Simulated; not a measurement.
# HgBr (Kuzminite): maximally localised Wannier functions, part 3 of 4

Where do the localised orbitals of HgBr (Kuzminite) sit, how far are they spread, and how do the settings change that? Plan: PBE, anion s p, 6×6×6; PBE, anion s p, 4×4×4; PBE, anion s p, 8×8×8; PBE, anion p, 6×6×6; PBE, metal d and anion p, 6×6×6; PBE, metal d, 6×6×6; r2SCAN, anion s p, 6×6×6; r2SCAN, anion p, 6×6×6; r2SCAN, metal d and anion p, 6×6×6 (level, trial orbitals, Wannier mesh).

Plane waves, PAW; no spin-orbit coupling unless a run is so named. The steps go on from the part before.

## 5. PBE, anion p, 6×6×6

The input, input.yaml:

```yaml
crystal:
  lattice:
    - [-2.3028695549, 2.3028695549, 5.6304532054]
    - [2.3028695549, -2.3028695549, 5.6304532054]
    - [2.3028695549, 2.3028695549, -5.6304532054]
  atoms:
    - { symbol: Hg, position: [0.1144594089, 0.1144594089, 0.0] }
    - { symbol: Hg, position: [0.8855405911, 0.8855405911, 0.0] }
    - { symbol: Br, position: [0.3440044766, 0.3440044766, 0.0] }
    - { symbol: Br, position: [0.6559955234, 0.6559955234, 0.0] }
kpoints:
  mp_grid: { grid: [6, 6, 6] }
  band_path:
    path:
      - [[0.0, 0.0, 0.0], [1.012962390106e-17, -1.012962390106e-17, 0.5], [0.25, 0.25, 0.25], [-2.69756503877e-17, 0.5, 2.69756503877e-17], [0.0, 0.0, 0.0], [0.5, 0.5, -0.5], [0.2918207655269, 0.7081792344731, -0.2918207655269]]
      - [[-0.2918207655269, 0.2918207655269, 0.2918207655269], [0.0, 0.0, 0.0]]
      - [[1.012962390106e-17, -1.012962390106e-17, 0.5], [-0.08364153105384, 0.08364153105384, 0.5]]
      - [[0.5, 0.5, -0.08364153105384], [0.5, 0.5, -0.5]]
    npoints: 10
hamiltonian:
  xc: pbe
scf:
  occupations: { method: fixed }
  n_extra_bands: 6
output:
  forces: false
  stress: false
  eigenvalues: true
  wannier:
    kmesh: [6, 6, 6]
    projections: [{ species: Br, l: p, shell: 4 }]
    minimise: true
    write_hr: true
    conv_tol: 1.0e-08
    max_iter: 3000
  write_density: true
  write_potential: true
  elf: true
  volumetric_format: npy
```

Launch:

```bash
dft run input.yaml --threads 4 --pin off --max-ram 3686MiB --backend cpu --events-out ev --progress --plain --runs-dir out
```

Output:

```text
Warning: RAYON_NUM_THREADS=4 ignored (pool sized by the plan → 4); use --threads N
scf.n_extra_bands = 6 over 27 filled bands (N_el = 54.0): the run solves 33 bands
Engine: dft, aarch64-unknown-linux-gnu
Pseudopotentials: kind: paw
Pseudopotential: Hg, paw, valence charge 20, recommended cutoff 420 eV (normal), Hg.paw
Pseudopotential: Br, paw, valence charge 7, recommended cutoff 420 eV (normal), Br.paw
Functional definition: PBE
  parameter kappa = 0.804
  parameter beta = 0.06672455060314922
  exchange = pbe_x(kappa = kappa, mu = beta*pi^2/3)
  correlation = pbe_c(beta = beta)
Crystal: 4 atoms, lattice volume = 119.438 Å³
Basis set: ecut = 420 eV, 2355 PW (Γ)
Bands: 33, of which v1, the nominal top of the filled ones, is band 27 counted from 1 (26 counted from 0)
Symmetry: 16 space group operations
Space group: I4/mmm (ITA 139), of the structure as read, at distance tolerance 4.9e-5 Å
k-points: 30 of 216
Non-local potential: Hg, projectors of the file, l = 0: 3, l = 1: 2, l = 2: 2, l = 3: 1
Non-local potential: Br, projectors of the file, l = 0: 2, l = 1: 2, l = 2: 2
PAW form: soft (Blöchl's): semilocal exchange-correlation on the pseudo side does not see the compensation charge
PAW one-centre angular grid: Hg, 590 points (default); XC on 64 Gauss nodes
PAW one-centre angular grid: Br, 110 points (default); XC on 64 Gauss nodes
Initial density: superposition of atomic densities (neutral atoms: chi_scale 0, normalization atom), corrected by the library's trained network
Initial wavefunctions: pseudopotential atomic-orbital guess
Functional: x = pbe(κ = 0.804, μ = 0.2195149727645171), c = pbe(β = 0.06672455060314922)
SCF iter   1: F=—  HF=-33194.893939 eV  |F-HF|=—  |Δ(HF+E_count)|=         —  Δρ=9.12e-4  dr2=1.23e-3  ethr=1.77e-3  ⟨swp⟩=5.0  Hψ=3512  notcnv=0  defer=111
preconditioner: auto → Resta (q_TF=auto, 2.390 Å⁻¹)  ε∞=4.8  [insulator: Δε(μ)=1.878 eV  Ē_g=10.730 eV  n_scr=32 (ndim 8)  ℏωp=20.9 eV  f_vac=0.077  ε∞_Penn≈4.8]
SCF iter   2: F=—  HF=-33194.896169 eV  |F-HF|=—  |Δ(HF+E_count)|=   2.23e-3  Δρ=4.82e-4  dr2=1.87e-4  ethr=2.28e-6  ⟨swp⟩=3.3  Hψ=2595  notcnv=0  defer=119
SCF iter   3: F=—  HF=-33194.896263 eV  |F-HF|=—  |Δ(HF+E_count)|=   9.42e-5  Δρ=1.94e-4  dr2=2.69e-5  ethr=3.45e-7  ⟨swp⟩=2.0  Hψ=1475  notcnv=0  defer=118
SCF iter   4: F=—  HF=-33194.896211 eV  |F-HF|=—  |Δ(HF+E_count)|=   5.24e-5  Δρ=3.54e-5  dr2=1.68e-6  ethr=4.99e-8  ⟨swp⟩=2.0  Hψ=1516  notcnv=0  defer=99
SCF iter   5: F=—  HF=-33194.896214 eV  |F-HF|=—  |Δ(HF+E_count)|=   3.24e-6  Δρ=1.09e-5  dr2=2.24e-7  ethr=3.11e-9  ⟨swp⟩=2.0  Hψ=1515  notcnv=0  defer=108
SCF iter   6: F=-33194.896214 eV  HF=-33194.896214 eV  |F-HF|=1.42e-9  |Δ(HF+E_count)|=   3.65e-7  Δρ=4.69e-6  dr2=2.91e-8  ethr=1.85e-10  ⟨swp⟩=9.6  Hψ=4165  notcnv=0
SCF 1 converged in 6 iterations: F = -33194.896214 eV  dr2 = 2.91e-8
NSCF: frozen V_eff on 94 k-points
NSCF: frozen V_eff on 34 k-points
the Wannier pass solved 34 of the 216 points of its mesh, and has the states at the others by symmetry: states obtained by the crystal's operations at points that were solved too leave a residual of 6.14e-13 eV (read by the count's bands and the next), within 8.33e-6 eV
SCF converged after 6 iterations
Free energy (F): -33194.896214 eV
Harris-Foulkes:  -33194.896214 eV  (|F-HF|=1.42e-9)
Internal energy: -33194.896214 eV  (E = F + TS)
E sigma→0 (E₀):  -33194.896214 eV
Fermi energy:    6.160138 eV
--- Per-component energies (eV) ---
  E_band       = -1056.949200
  E_kinetic    = 1473.915581
  E_local      = -7529.443719  (includes V_loc(G=0)·N_el)
  E_nonlocal   = 286.878735
  E_hartree    = 3174.585369
  E_xc         = -968.310004
  E_vxc        = -729.652324  (∫ρ·V_xc dr)
  E_paw        = -24383.328485  (= ΣΔE_a)
  E_vpaw       = -907.832722  (= ΣTr[D̂ρ^β])
  E_aug_tail   = 0.001868  (compensation charges beyond the density's cutoff)
  E_ewald      = -5249.195560
  E_smearing   = -0.000000  (= −TS)
  E_closure    = 0.000000  (closes the sum)
  Σ components = -33194.896214   (vs F -33194.896214, Δ=0.00e0)
--- Band table (eV; the first three rows and the last of 30) ---
  k-point 0: bands = ["-107.2906", "-107.2833", "-55.9229", "-55.7740", "-55.7062", "-55.7062", "-55.6930", "-55.6930", "-8.0666", "-7.4864", "-0.8817", "0.2534", "0.2534", "0.8266", "0.8536", "0.9864", "1.0858", "1.0890", "1.0890", "1.4329", "3.1333", "3.2615", "3.2961", "4.4134", "4.4134", "4.9017", "4.9017", "9.1591", "12.0736", "12.0736", "13.0035", "13.2548", "14.3150"]
  k-point 1: bands = ["-107.2906", "-107.2833", "-55.9229", "-55.7740", "-55.7062", "-55.7062", "-55.6930", "-55.6930", "-7.9927", "-7.5139", "-0.8717", "0.1931", "0.2461", "0.7892", "0.8540", "0.9548", "0.9642", "1.1064", "1.2124", "1.3716", "2.5906", "3.0109", "3.4580", "4.2555", "4.8071", "5.2060", "5.6624", "9.3365", "10.5953", "11.4190", "13.3952", "13.4476", "13.5784"]
  k-point 2: bands = ["-107.2906", "-107.2833", "-55.9228", "-55.7740", "-55.7062", "-55.7062", "-55.6930", "-55.6930", "-7.8517", "-7.5806", "-0.8589", "0.0948", "0.2341", "0.8060", "0.9210", "0.9449", "0.9533", "1.1267", "1.2970", "1.3332", "2.3851", "3.1169", "3.7722", "3.9380", "4.5599", "4.9735", "5.5143", "9.3842", "10.9806", "11.3410", "12.6494", "12.7744", "14.0652"]
  k-point 29: bands = ["-107.2906", "-107.2833", "-55.9228", "-55.7741", "-55.7062", "-55.7062", "-55.6929", "-55.6929", "-7.8911", "-7.6619", "-0.8680", "0.1393", "0.1393", "0.7763", "0.8998", "0.9029", "1.0378", "1.0382", "1.3410", "1.3410", "2.1734", "3.7112", "3.9401", "3.9401", "5.1574", "5.1574", "5.4710", "8.4936", "11.4735", "12.7399", "13.4452", "13.4452", "14.8500"]
Wannier search: line search 1 of at most 3000: gauge-dependent spread (as the search counts it) 0.2358655 Å², largest recent change 3.6e-2 Å² and fall left 7.2e-6 Å² against conv_tol 1.0e-8 Å², 0 stops escaped
```

Run time: 7.2 s. Hardware: 4 threads of Arm Neoverse V1, shared host; peak memory 0.59 GiB.

wannier.win, as written (k points left out):

```
! dft wannier90 interface
! projections by site (counted from 0) and shell: 2 4P, 3 4P
! states of the run's bands (counted from 1): combinations of 21-27
! their least projectability: 0.5735
num_bands = 6
num_wann  = 6
num_iter  = 2000
conv_tol = 1e-8
conv_window = 5
guiding_centres = true
ws_search_size = 2 2 3
write_hr = true

begin unit_cell_cart
Ang
  -2.3028695549  2.3028695549  5.6304532054
  2.3028695549  -2.3028695549  5.6304532054
  2.3028695549  2.3028695549  -5.6304532054
end unit_cell_cart

begin atoms_frac
Hg  0.1144594089  0.1144594089  0.0
Hg  0.8855405911  0.8855405911  0.0
Br  0.3440044766  0.3440044766  0.0
Br  0.6559955234  0.6559955234  0.0
end atoms_frac

mp_grid = 6 6 6
```

wannier.win names the bands that the functions span: combinations of 21-27 (counted from 1; 27 are filled). Combinations are drawn from entangled bands, so such a model needn't follow any one band.

The head of wannier.spreads.toml:

```toml
omega_i_ang2 = 20.806874321525186
omega_d_ang2 = 0.02146508249661436
omega_od_ang2 = 0.21439019670283077
omega_total_ang2 = 21.04272960072463
least_projectability = 0.5734769512367012
b_vectors_match_mmn = true
n_iter = 7
converged = true
rejected_fitted_steps = 0
```

The functions (centres in Å, on-site energies from the top of the filled bands):

| n | x | y | z | spread (Å²) | on-site (eV) | nearest atoms | distance (Å) |
| --- | --- | --- | --- | --- | --- | --- | --- |
| 1 | 0.000 | 0.000 | 3.049 | 4.530 | -2.349 | Br3 | 0.83 |
| 2 | 0.000 | 0.000 | 3.820 | 2.996 | -1.765 | Br3 | 0.05 |
| 3 | 0.000 | 0.000 | 3.820 | 2.996 | -1.765 | Br3 | 0.05 |
| 4 | 0.000 | 0.000 | 8.212 | 4.530 | -2.349 | Br4 | 0.83 |
| 5 | 0.000 | 0.000 | 7.441 | 2.996 | -1.765 | Br4 | 0.05 |
| 6 | 0.000 | 0.000 | 7.441 | 2.996 | -1.765 | Br4 | 0.05 |

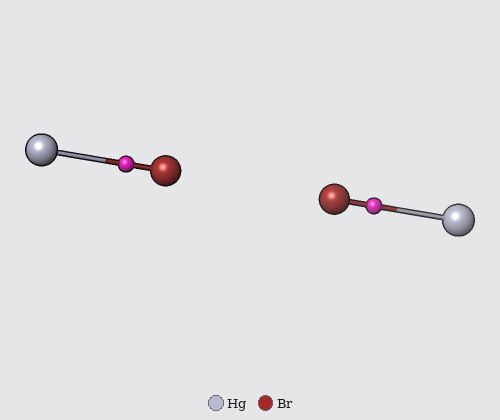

The centres of one cell as small magenta balls, with the atoms within 3.1 Å of them; no cell is drawn.

The largest hoppings ⟨m, 0|H|n, R⟩, one of each Hermitian pair (signs follow the phases of the functions):

| m | n | R | distance (Å) | t (eV) |
| --- | --- | --- | --- | --- |
| 1 | 4 | 0 0 0 | 5.16 | 0.381 |
| 4 | 1 | 1 1 0 | 6.10 | -0.290 |
| 4 | 2 | 1 1 1 | 3.48 | 0.255 |
| 4 | 3 | 0 1 0 | 3.48 | -0.255 |
| 4 | 3 | 1 0 0 | 3.48 | 0.255 |
| 1 | 6 | 0 0 1 | 3.48 | -0.255 |
| 5 | 1 | 0 1 0 | 3.48 | 0.255 |
| 2 | 4 | 0 0 1 | 3.48 | -0.255 |
| 5 | 1 | 1 0 0 | 3.48 | -0.255 |
| 6 | 1 | 1 1 1 | 3.48 | 0.255 |
| 1 | 5 | 0 0 1 | 3.48 | -0.255 |
| 6 | 1 | 1 0 0 | 3.48 | 0.255 |
| 4 | 3 | 1 1 1 | 3.48 | 0.255 |
| 6 | 1 | 0 1 0 | 3.48 | -0.255 |

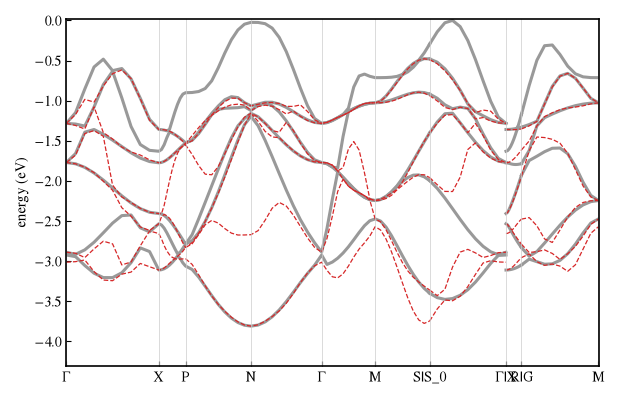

Computed bands near the gap (grey) and the bands interpolated from the model (red, dashed), from the top of the filled bands. Only the window of the computed bands is shown.

Along the path each interpolated band stays within 0.47, 1.18, 0.53, 0.54, 0.17, 0.14 eV of the nearest computed level, from the lowest band up.

Misses of an eV or more mean that the model does not follow those bands.

## 6. PBE, metal d and anion p, 6×6×6

input.yaml, as its differences from that of step 5:

```diff
@@ -30,3 +30,3 @@
     kmesh: [6, 6, 6]
-    projections: [{ species: Br, l: p, shell: 4 }]
+    projections: [{ species: Hg, l: d, shell: 5 }, { species: Br, l: p, shell: 4 }]
     minimise: true
```

Launch:

```bash
dft run input.yaml --threads 4 --pin off --max-ram 3686MiB --backend cpu --events-out ev --progress --plain --runs-dir out
```

Output:

```text
Warning: RAYON_NUM_THREADS=4 ignored (pool sized by the plan → 4); use --threads N
scf.n_extra_bands = 6 over 27 filled bands (N_el = 54.0): the run solves 33 bands
[... 9 set-up lines as earlier in the session ...]
Crystal: 4 atoms, lattice volume = 119.438 Å³
Basis set: ecut = 420 eV, 2355 PW (Γ)
Bands: 33, of which v1, the nominal top of the filled ones, is band 27 counted from 1 (26 counted from 0)
[... 2 set-up lines as earlier in the session ...]
k-points: 30 of 216
[... 8 set-up lines as earlier in the session ...]
SCF iter   1: F=—  HF=-33194.893939 eV  |F-HF|=—  |Δ(HF+E_count)|=         —  Δρ=9.12e-4  dr2=1.23e-3  ethr=1.77e-3  ⟨swp⟩=5.0  Hψ=3512  notcnv=0  defer=111
preconditioner: auto → Resta (q_TF=auto, 2.390 Å⁻¹)  ε∞=4.8  [insulator: Δε(μ)=1.878 eV  Ē_g=10.730 eV  n_scr=32 (ndim 8)  ℏωp=20.9 eV  f_vac=0.077  ε∞_Penn≈4.8]
SCF iter   2: F=—  HF=-33194.896169 eV  |F-HF|=—  |Δ(HF+E_count)|=   2.23e-3  Δρ=4.82e-4  dr2=1.87e-4  ethr=2.28e-6  ⟨swp⟩=3.3  Hψ=2595  notcnv=0  defer=119
SCF iter   3: F=—  HF=-33194.896263 eV  |F-HF|=—  |Δ(HF+E_count)|=   9.42e-5  Δρ=1.94e-4  dr2=2.69e-5  ethr=3.45e-7  ⟨swp⟩=2.0  Hψ=1475  notcnv=0  defer=118
SCF iter   4: F=—  HF=-33194.896211 eV  |F-HF|=—  |Δ(HF+E_count)|=   5.24e-5  Δρ=3.54e-5  dr2=1.68e-6  ethr=4.99e-8  ⟨swp⟩=2.0  Hψ=1516  notcnv=0  defer=99
SCF iter   5: F=—  HF=-33194.896214 eV  |F-HF|=—  |Δ(HF+E_count)|=   3.24e-6  Δρ=1.09e-5  dr2=2.24e-7  ethr=3.11e-9  ⟨swp⟩=2.0  Hψ=1515  notcnv=0  defer=108
SCF iter   6: F=-33194.896214 eV  HF=-33194.896214 eV  |F-HF|=1.42e-9  |Δ(HF+E_count)|=   3.65e-7  Δρ=4.69e-6  dr2=2.91e-8  ethr=1.85e-10  ⟨swp⟩=9.6  Hψ=4165  notcnv=0
SCF 1 converged in 6 iterations: F = -33194.896214 eV  dr2 = 2.91e-8
NSCF: frozen V_eff on 94 k-points
NSCF: frozen V_eff on 34 k-points
the Wannier pass solved 34 of the 216 points of its mesh, and has the states at the others by symmetry: states obtained by the crystal's operations at points that were solved too leave a residual of 6.14e-13 eV (read by the count's bands and the next), within 8.33e-6 eV
SCF converged after 6 iterations
Free energy (F): -33194.896214 eV
Harris-Foulkes:  -33194.896214 eV  (|F-HF|=1.42e-9)
Internal energy: -33194.896214 eV  (E = F + TS)
E sigma→0 (E₀):  -33194.896214 eV
Fermi energy:    6.160138 eV
--- Per-component energies (eV) ---
  E_band       = -1056.949200
  E_kinetic    = 1473.915581
  E_local      = -7529.443719  (includes V_loc(G=0)·N_el)
  E_nonlocal   = 286.878735
  E_hartree    = 3174.585369
  E_xc         = -968.310004
  E_vxc        = -729.652324  (∫ρ·V_xc dr)
  E_paw        = -24383.328485  (= ΣΔE_a)
  E_vpaw       = -907.832722  (= ΣTr[D̂ρ^β])
  E_aug_tail   = 0.001868  (compensation charges beyond the density's cutoff)
  E_ewald      = -5249.195560
  E_smearing   = -0.000000  (= −TS)
  E_closure    = 0.000000  (closes the sum)
  Σ components = -33194.896214   (vs F -33194.896214, Δ=0.00e0)
--- Band table (eV; the first three rows and the last of 30) ---
  k-point 0: bands = ["-107.2906", "-107.2833", "-55.9229", "-55.7740", "-55.7062", "-55.7062", "-55.6930", "-55.6930", "-8.0666", "-7.4864", "-0.8817", "0.2534", "0.2534", "0.8266", "0.8536", "0.9864", "1.0858", "1.0890", "1.0890", "1.4329", "3.1333", "3.2615", "3.2961", "4.4134", "4.4134", "4.9017", "4.9017", "9.1591", "12.0736", "12.0736", "13.0035", "13.2548", "14.3150"]
  k-point 1: bands = ["-107.2906", "-107.2833", "-55.9229", "-55.7740", "-55.7062", "-55.7062", "-55.6930", "-55.6930", "-7.9927", "-7.5139", "-0.8717", "0.1931", "0.2461", "0.7892", "0.8540", "0.9548", "0.9642", "1.1064", "1.2124", "1.3716", "2.5906", "3.0109", "3.4580", "4.2555", "4.8071", "5.2060", "5.6624", "9.3365", "10.5953", "11.4190", "13.3952", "13.4476", "13.5784"]
  k-point 2: bands = ["-107.2906", "-107.2833", "-55.9228", "-55.7740", "-55.7062", "-55.7062", "-55.6930", "-55.6930", "-7.8517", "-7.5806", "-0.8589", "0.0948", "0.2341", "0.8060", "0.9210", "0.9449", "0.9533", "1.1267", "1.2970", "1.3332", "2.3851", "3.1169", "3.7722", "3.9380", "4.5599", "4.9735", "5.5143", "9.3842", "10.9806", "11.3410", "12.6494", "12.7744", "14.0652"]
  k-point 29: bands = ["-107.2906", "-107.2833", "-55.9228", "-55.7741", "-55.7062", "-55.7062", "-55.6929", "-55.6929", "-7.8911", "-7.6619", "-0.8680", "0.1393", "0.1393", "0.7763", "0.8998", "0.9029", "1.0378", "1.0382", "1.3410", "1.3410", "2.1734", "3.7112", "3.9401", "3.9401", "5.1574", "5.1574", "5.4710", "8.4936", "11.4735", "12.7399", "13.4452", "13.4452", "14.8500"]
Wannier search: line search 1 of at most 3000: gauge-dependent spread (as the search counts it) 0.6452383 Å², largest recent change 3.0e-1 Å² and fall left 1.9e-4 Å² against conv_tol 1.0e-8 Å², 0 stops escaped
```

It took 7.9 s on 4 threads of Arm Neoverse V1, shared host; peak memory 0.59 GiB.

wannier.win, as written (k points left out):

```
! dft wannier90 interface
! projections by site (counted from 0) and shell: 0 5D, 1 5D, 2 4P, 3 4P
! states of the run's bands (counted from 1): 11-20, combinations of 21-27
! their least projectability: 0.7118
num_bands = 16
num_wann  = 16
num_iter  = 2000
conv_tol = 1e-8
conv_window = 5
guiding_centres = true
ws_search_size = 2 2 3
write_hr = true

begin unit_cell_cart
Ang
  -2.3028695549  2.3028695549  5.6304532054
  2.3028695549  -2.3028695549  5.6304532054
  2.3028695549  2.3028695549  -5.6304532054
end unit_cell_cart

begin atoms_frac
Hg  0.1144594089  0.1144594089  0.0
Hg  0.8855405911  0.8855405911  0.0
Br  0.3440044766  0.3440044766  0.0
Br  0.6559955234  0.6559955234  0.0
end atoms_frac

mp_grid = 6 6 6
```

wannier.win names the bands that the functions span: 11-20, combinations of 21-27 (counted from 1; 27 are filled). Combinations are drawn from entangled bands, so such a model needn't follow any one band.

The head of wannier.spreads.toml:

```toml
omega_i_ang2 = 22.6722382299979
omega_d_ang2 = 0.011806348770272838
omega_od_ang2 = 0.632881124002697
omega_total_ang2 = 23.31692570277087
least_projectability = 0.7117853611776216
b_vectors_match_mmn = true
n_iter = 8
converged = true
rejected_fitted_steps = 0
```

The functions (centres in Å, on-site energies from the top of the filled bands):

| n | x | y | z | spread (Å²) | on-site (eV) | nearest atoms | distance (Å) |
| --- | --- | --- | --- | --- | --- | --- | --- |
| 1 | 0.000 | 0.000 | 1.129 | 1.258 | -5.391 | Hg1 | 0.16 |
| 2 | 0.000 | 0.000 | 1.284 | 0.813 | -5.388 | Hg1 | 0.00 |
| 3 | 0.000 | 0.000 | 1.284 | 0.813 | -5.388 | Hg1 | 0.00 |
| 4 | 0.000 | 0.000 | 1.289 | 0.759 | -5.193 | Hg1 | 0.00 |
| 5 | 0.000 | 0.000 | 1.291 | 0.789 | -5.134 | Hg1 | 0.00 |
| 6 | 0.000 | 0.000 | 10.132 | 1.258 | -5.391 | Hg2 | 0.16 |
| 7 | 0.000 | 0.000 | 9.977 | 0.813 | -5.388 | Hg2 | 0.00 |
| 8 | 0.000 | 0.000 | 9.977 | 0.813 | -5.388 | Hg2 | 0.00 |
| 9 | 0.000 | 0.000 | 9.972 | 0.759 | -5.193 | Hg2 | 0.00 |
| 10 | 0.000 | 0.000 | 9.970 | 0.789 | -5.134 | Hg2 | 0.00 |
| 11 | 0.000 | 0.000 | 3.539 | 2.659 | -3.144 | Br3 | 0.33 |
| 12 | 0.000 | 0.000 | 3.886 | 2.283 | -2.068 | Br3 | 0.01 |
| 13 | 0.000 | 0.000 | 3.886 | 2.283 | -2.068 | Br3 | 0.01 |
| 14 | 0.000 | 0.000 | 7.722 | 2.659 | -3.144 | Br4 | 0.33 |
| 15 | 0.000 | 0.000 | 7.375 | 2.283 | -2.068 | Br4 | 0.01 |
| 16 | 0.000 | 0.000 | 7.375 | 2.283 | -2.068 | Br4 | 0.01 |

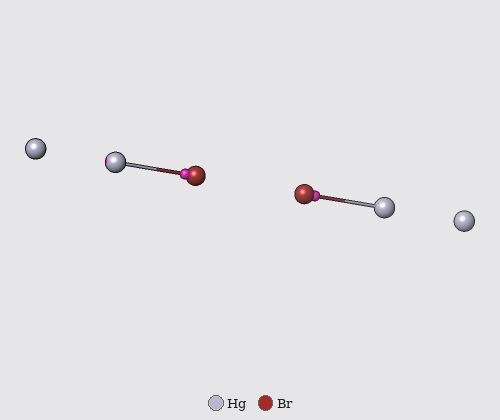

The centres of one cell as small magenta balls, with the atoms within 3.1 Å of them; no cell is drawn.

The largest hoppings ⟨m, 0|H|n, R⟩, one of each Hermitian pair (signs follow the phases of the functions):

| m | n | R | distance (Å) | t (eV) |
| --- | --- | --- | --- | --- |
| 6 | 14 | 0 0 0 | 2.41 | -1.340 |
| 1 | 11 | 0 0 0 | 2.41 | 1.340 |
| 6 | 1 | 1 1 0 | 2.26 | -0.937 |
| 8 | 3 | 1 1 0 | 2.57 | 0.553 |
| 7 | 2 | 1 1 0 | 2.57 | 0.553 |
| 8 | 16 | 0 0 0 | 2.60 | 0.523 |
| 2 | 12 | 0 0 0 | 2.60 | -0.523 |
| 7 | 15 | 0 0 0 | 2.60 | 0.523 |
| 3 | 13 | 0 0 0 | 2.60 | -0.523 |
| 11 | 14 | 0 0 0 | 4.18 | 0.458 |
| 14 | 1 | 1 1 0 | 4.67 | -0.289 |
| 6 | 11 | 1 1 0 | 4.67 | 0.289 |
| 14 | 12 | 1 1 1 | 3.72 | 0.272 |
| 11 | 16 | 0 0 1 | 3.72 | -0.272 |

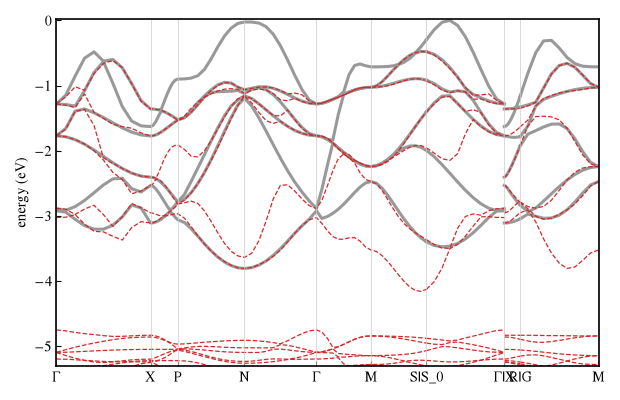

Computed bands near the gap (grey) and the bands interpolated from the model (red, dashed), from the top of the filled bands. Only the window of the computed bands is shown.

Along the path each interpolated band stays within 0.02, 0.00, 0.00, 0.01, 0.01, 0.02, 0.01, 0.00, 0.01, 0.02, 0.56, 0.83 and so on, 0.49 at most for the rest, eV of the nearest computed level, from the lowest band up.

[end of part 3 of 4]
